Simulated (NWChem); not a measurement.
# CH2Cl2 (SMILES ClCCl): levels of theory compared

Wanted: a comparison of 6 runs (HF/STO-3G, HF/3-21G, B3LYP/6-31G*, PBE0/def2-SVP, PBE/aug-cc-pVDZ, CCSD(T)/6-311G**) of CH2Cl2. 

The calculation is run with NWChem 7.3.0.

1 further run of the same task is left out (set aside as unsound or not needed). Runs told in other sessions of the task aren't counted.

**Experimental background.**

The compiled enthalpy of formation of gaseous CH₂Cl₂ from the elements at 298 K is −22.1 kcal/mol [1] or −95.40 kJ/mol [2], the former being about 3 kJ/mol less negative. The compiled value for 0 K is −88.5 kJ/mol [3], and should be compared with the other two only after thermal correction. Vaporisation of the pure liquid at 298.15 K takes 28.56 kJ/mol [2]. Atomization of the gas to C, 2 H and 2 Cl is put at 355 kcal/mol [15], a rounded figure that rests on an older heat of formation. A static atomization energy is larger than the measured enthalpy, because the molecule's zero-point energy of roughly 18 kcal/mol is only partly offset by thermal terms of a few kcal/mol.

Compiled electric dipole moments are 5.40 × 10⁻³⁰ C m [5], an older value, 5.34 × 10⁻³⁰ C m [6] and 1.60 D [7]; the last two agree on conversion. The compiled mean polarizability volume is 6.80 × 10⁻²⁴ cm³ [6]. The first ionisation energy is given as 11.32 eV [8], and gas-phase photoelectron spectroscopy places the Cl 2s level at 277.6 eV [12]. Resonant annihilation of positrons in the low-pressure gas gives a measured binding energy of 32 ± 4 meV for a positron attached to the neutral molecule [4].

For ³⁵Cl, the compiled quadrupole coupling components along the a, b and c inertial axes are −41.8, 2.6 and 39.2 MHz [13]. The b component is an old value, and later work gives a somewhat smaller one. These axes do not follow the C–Cl bonds, so a computed tensor has to be rotated into the inertial frame before comparison. An older coupling constant along the bond, from hyperfine structure in the microwave rotational spectrum of the gas, has a magnitude of 78.4 MHz [14]. This is exactly twice the c component, which suggests that it was derived from the same kind of data by assuming a field gradient symmetric about the bond, so it should not be taken as an independent check.

Compiled NMR parameters are a methylene ¹H shift of 5.3 ppm [11], a one-bond C–H coupling of 178.0 Hz [9] and a geminal H–H coupling of −7.5 Hz [10]. They most likely refer to the liquid or a solution rather than the gas, and so serve as general guides rather than fine tests of a calculation on the isolated molecule.

Sources

[1] a printed reference work, on standard thermodynamic properties of inorganic and organic compounds
[2] a printed reference work, on physical properties of chlorinated organic solvents
[3] a printed reference work, on enthalpies of formation of small atmospheric molecules
[4] "Effect of chlorination on positron binding to hydrocarbons: experiment and theory" (2021, arXiv:2104.05338)
[5] a printed reference work, on molecular polarisabilities and hyperpolarisabilities of small molecules
[6] a printed reference work, on molecular dipole moments, polarizabilities and electron affinities
[7] a printed reference work, on intermolecular forces, dipole moments and molecular polarizabilities
[8] a printed reference work, on gas-phase proton affinities and ionisation energies
[9] a printed reference work, on carbon-13 NMR shifts and coupling constants
[10] a printed reference work, on proton NMR spin systems and coupling constants
[11] a printed reference work, on proton NMR shifts, units and azeotrope tables
[12] a printed reference work, on core-electron binding energies of compounds by photoelectron spectroscopy
[13] a printed reference work, on nuclear quadrupole coupling constants in molecules
[14] a printed reference work, on nuclear quadrupole resonance coupling constants and chemical shifts
[15] a printed reference work, on atomization energies and formation heats of organic molecules

This is context; the session makes no direct comparison.

## Step 1: The structure to begin with

CH2Cl2 has 5 atoms, charge 0, and is taken as a singlet. SMILES: `ClCCl`. Geometry: relaxed at PBE0-D4/def2-TZVP.

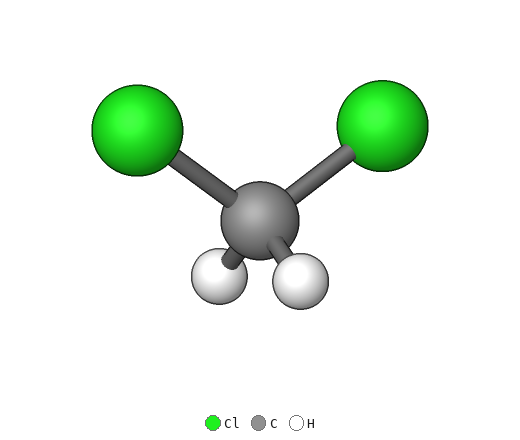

Viewed from a chosen angle; chlorine green, carbon grey, hydrogen white.

## Step 2: Energy and gradient at HF/STO-3G (run 1)

File run.nw:

```
start run
title "CH2Cl2 hf"
memory total 2200 mb

geometry units angstroms noautosym nocenter noautoz
Cl       1.630750      -0.338670       0.265360
C       -0.101090      -0.082670       0.062890
Cl      -0.474220       1.284450      -0.984760
H       -0.525010      -0.976700      -0.384090
H       -0.530410       0.113600       1.040610
end

basis spherical bse
* library STO-3G
end

scf
thresh 1e-08
maxiter 80
end

task scf gradient
```

Launch:

```console
$ nwchem run.nw > run.out
```

The program printed:

```text
[...]
  functions       =    25
[...]
  wavefunction    = RHF
[...]
         Total SCF energy =   -947.710858229161
      One-electron energy =  -1579.022638250630
      Two-electron energy =    496.471558412221
 Nuclear repulsion energy =    134.840221609248
        Time for solution =      0.7s
[...]
                         RHF ENERGY GRADIENTS
    atom               coordinates                        gradient
                 x          y          z           x          y          z
   1 Cl      3.081671  -0.639994   0.501458   -0.030116   0.005000  -0.003941
   2 C      -0.191032  -0.156224   0.118845    0.013989   0.011441  -0.008695
   3 Cl     -0.896146   2.427259  -1.860927    0.007178  -0.023756   0.018207
   4 H      -0.992125  -1.845695  -0.725825    0.004464   0.005553  -0.000306
   5 H      -1.002330   0.214673   1.966468    0.004484   0.001761  -0.005265
[...]
```

Wall time 1.4 s (1 thread of Intel Xeon at 2.60GHz (Ice Lake), shared host); peak memory 0.098 GiB.

## Step 3: Energy and forces at HF/3-21G (run 2)

File ch2cl2.nw:

```
start ch2cl2
title "CH2Cl2"
memory total 2200 mb

geometry noautosym nocenter noautoz
Cl     1.630750    -0.338670     0.265360
C     -0.101090    -0.082670     0.062890
Cl    -0.474220     1.284450    -0.984760
H     -0.525010    -0.976700    -0.384090
H     -0.530410     0.113600     1.040610
end

basis spherical bse
* library 3-21G
end

scf
thresh 1e-08
maxiter 80
print medium
end

task scf gradient
```

Launch:

```console
$ nwchem ch2cl2.nw > ch2cl2.out
```

The program printed:

```text
[...]
  functions       =    39
[...]
  wavefunction    = RHF
[...]
         Total SCF energy =   -953.383606566414
      One-electron energy =  -1585.523888061796
      Two-electron energy =    497.300059886134
 Nuclear repulsion energy =    134.840221609248
        Time for solution =      0.7s
[...]
                         RHF ENERGY GRADIENTS
    atom               coordinates                        gradient
                 x          y          z           x          y          z
   1 Cl      3.081671  -0.639994   0.501458   -0.041036   0.005850  -0.004633
   2 C      -0.191032  -0.156224   0.118845    0.039790   0.032540  -0.024746
   3 Cl     -0.896146   2.427259  -1.860927    0.008570  -0.032399   0.024827
   4 H      -0.992125  -1.845695  -0.725825   -0.003633  -0.008956  -0.005511
   5 H      -1.002330   0.214673   1.966468   -0.003691   0.002965   0.010063
[...]
```

Wall time 1.5 s (1 thread of Intel Xeon at 2.60GHz (Ice Lake), shared host); peak memory 0.099 GiB.

## Step 4: Energy and gradient at B3LYP/6-31G(d) (spherical functions) (run 3)

File struct.nw:

```
start struct
title "CH2Cl2 gradient"
memory 2200 mb
charge 0

geometry units angstroms noautosym nocenter noautoz
 Cl       1.630750      -0.338670       0.265360
 C       -0.101090      -0.082670       0.062890
 Cl      -0.474220       1.284450      -0.984760
 H       -0.525010      -0.976700      -0.384090
 H       -0.530410       0.113600       1.040610
end

basis spherical bse
 * library 6-31G*
end

dft
 xc b3lyp
 grid xfine
 convergence energy 1e-08
 maxiter 100
 mulliken
end

task dft gradient
```

Launch:

```console
$ nwchem struct.nw > struct.out
```

The program printed:

```text
[...]
          Wavefunction type:  closed shell.
          No. of atoms     :     5
          No. of electrons :    42
[...]
          Charge           :     0
          Spin multiplicity:     1
[...]
          AO basis - number of functions:    54
[...]
              XC Information
              --------------
                         B3LYP Method XC Potential
                     Hartree-Fock (Exact) Exchange  0.200
                        Slater Exchange Functional  0.800 local
                    Becke 1988 Exchange Functional  0.720 non-local
              Lee-Yang-Parr Correlation Functional  0.810
                  VWN I RPA Correlation Functional  0.190 local
[...]
 d= 0,ls=0.0,diis     1   -959.6122058281 -1.09D+03  2.22D-02  6.13D-01     1.5
[...]
 d= 0,ls=0.0,diis     8   -959.6881178763 -1.66D-09  2.93D-07  7.23D-11     9.6
         Total DFT energy =     -959.688117876252
      One electron energy =    -1591.502106443805
           Coulomb energy =      559.700717297012
    Exchange-Corr. energy =      -62.726950338707
 Nuclear repulsion energy =      134.840221609248
[...]
      Total Density - Mulliken Population Analysis
     ---------------------------------------------
    Atom       Charge   Shell Charges
 -----------   ------   -------------------------------------------------------
    1 Cl  17    17.01   2.00  2.00  5.97  1.42  3.60  0.52  1.47  0.03
    2 C    6     6.45   2.00  0.69  2.01  0.71  0.99  0.06
    3 Cl  17    17.01   2.00  2.00  5.97  1.42  3.60  0.52  1.47  0.03
    4 H    1     0.76   0.53  0.23
    5 H    1     0.76   0.53  0.23
[...]
  wavefunction    = closed shell
                         DFT ENERGY GRADIENTS
    atom               coordinates                        gradient
                 x          y          z           x          y          z
   1 Cl      3.081671  -0.639994   0.501458   -0.013272   0.002968  -0.002322
   2 C      -0.191032  -0.156224   0.118845    0.006167   0.005045  -0.003832
   3 Cl     -0.896146   2.427259  -1.860927    0.004125  -0.010447   0.008010
   4 H      -0.992125  -1.845695  -0.725825    0.001486   0.001766  -0.000210
   5 H      -1.002330   0.214673   1.966468    0.001493   0.000668  -0.001647
[...]
```

Run time: 13 s. Hardware: 1 thread of Intel Xeon at 2.60GHz (Ice Lake), shared host; peak memory 0.12 GiB.

Runs 4 to 5 aren't shown in full; the table further down has their settings and results.

## Step 5: The energy at CCSD(T)/6-311G(d,p) (run 6)

File test.nw:

```
start test
title "CH2Cl2"
memory total 2200 mb
geometry noautosym nocenter noautoz
 Cl    1.630750   -0.338670    0.265360
 C    -0.101090   -0.082670    0.062890
 Cl   -0.474220    1.284450   -0.984760
 H    -0.525010   -0.976700   -0.384090
 H    -0.530410    0.113600    1.040610
end
basis "ao basis" spherical bse
 * library 6-311G**
end
scf
 thresh 1e-08
 maxiter 80
end
ccsd
 freeze core 11
 maxiter 60
end
task ccsd(t) energy
```

Launch:

```console
$ nwchem test.nw > test.out
```

The program printed:

```text
[...]
  functions       =    82
[...]
  wavefunction    = RHF
[...]
         Total SCF energy =   -958.046187954968
      One-electron energy =  -1590.882455735345
      Two-electron energy =    497.996046171129
 Nuclear repulsion energy =    134.840221609248
        Time for solution =      7.0s
[...]
 Total MP2 energy:           -958.473751131435506
[...]
             energy      energy      error      ampl     ampl      Block
                                                time     time      time
[...]
 Total CCSD energy:           -958.508211489715336
[...]
 Total CCSD+T(CCSD) energy:           -958.522183686048379
[...]
 Total CCSD(T) energy:                -958.521757144852586
[...]
```

It took 72 s on 1 thread of Intel Xeon at 2.60GHz (Ice Lake), shared host; peak memory 0.19 GiB.

## Step 6: Overview of the runs

| run | level | iteration cap | module | energy (Eh) | dipole moment (D) of the reference | HOMO energy (eV) | LUMO energy (eV) | wall time |
| --- | --- | --- | --- | --- | --- | --- | --- | --- |
| 1 | HF/STO-3G | 80 | scf | -947.710858 | 2.18 | -10.87 | 8.60 | 1.4 s |
| 2 | HF/3-21G | 80 | scf | -953.383607 | 2.25 | -12.31 | 4.24 | 1.5 s |
| 3 | B3LYP/6-31G* (spherical functions) | 100 | dft | -959.688118 | 1.81 | -8.38 | -0.13 | 13 s |
| 4 | PBE0/def2-SVP | 100 | dft | -959.029242 | 1.69 | -8.47 | 0.66 | 11 s |
| 5 | PBE/aug-cc-pVDZ | 100 | dft | -959.290384 | 1.61 | -7.33 | -1.32 | 54 s |
| 6 | CCSD(T)/6-311G** | 80 | ccsd(t) | -958.521757 | – | -12.23 | 3.46 | 72 s |

## Step 7: Results

```
                                           quantity          value
                                run 6: total energy  -958.52176 Eh
         run 6: HOMO energy (Hartree–Fock orbitals)      -12.23 eV
         run 6: LUMO energy (Hartree–Fock orbitals)        3.46 eV
       run 6: HOMO–LUMO gap (Hartree–Fock orbitals)       15.69 eV
run 6: correlation energy (11 core orbitals frozen)     -475.6 mEh
                              run 6: (T) correction     -13.55 mEh
```

What this shows: Over runs 1, 2, 3, 4, 5 the dipole moment (its size) runs from 1.61 D (PBE/aug-cc-pVDZ) to 2.25 D (HF/3-21G). The two ends differ in method and basis. Over runs 1, 2, 3, 4, 5 the HOMO–LUMO gap runs from 6.01 eV (PBE/aug-cc-pVDZ) to 19.47 eV (HF/STO-3G). Totals of different functionals can't be ranked against each other. In run 1 the basis is minimal, so the values are rough. All runs together took 2.6 min, the longest 72 s.
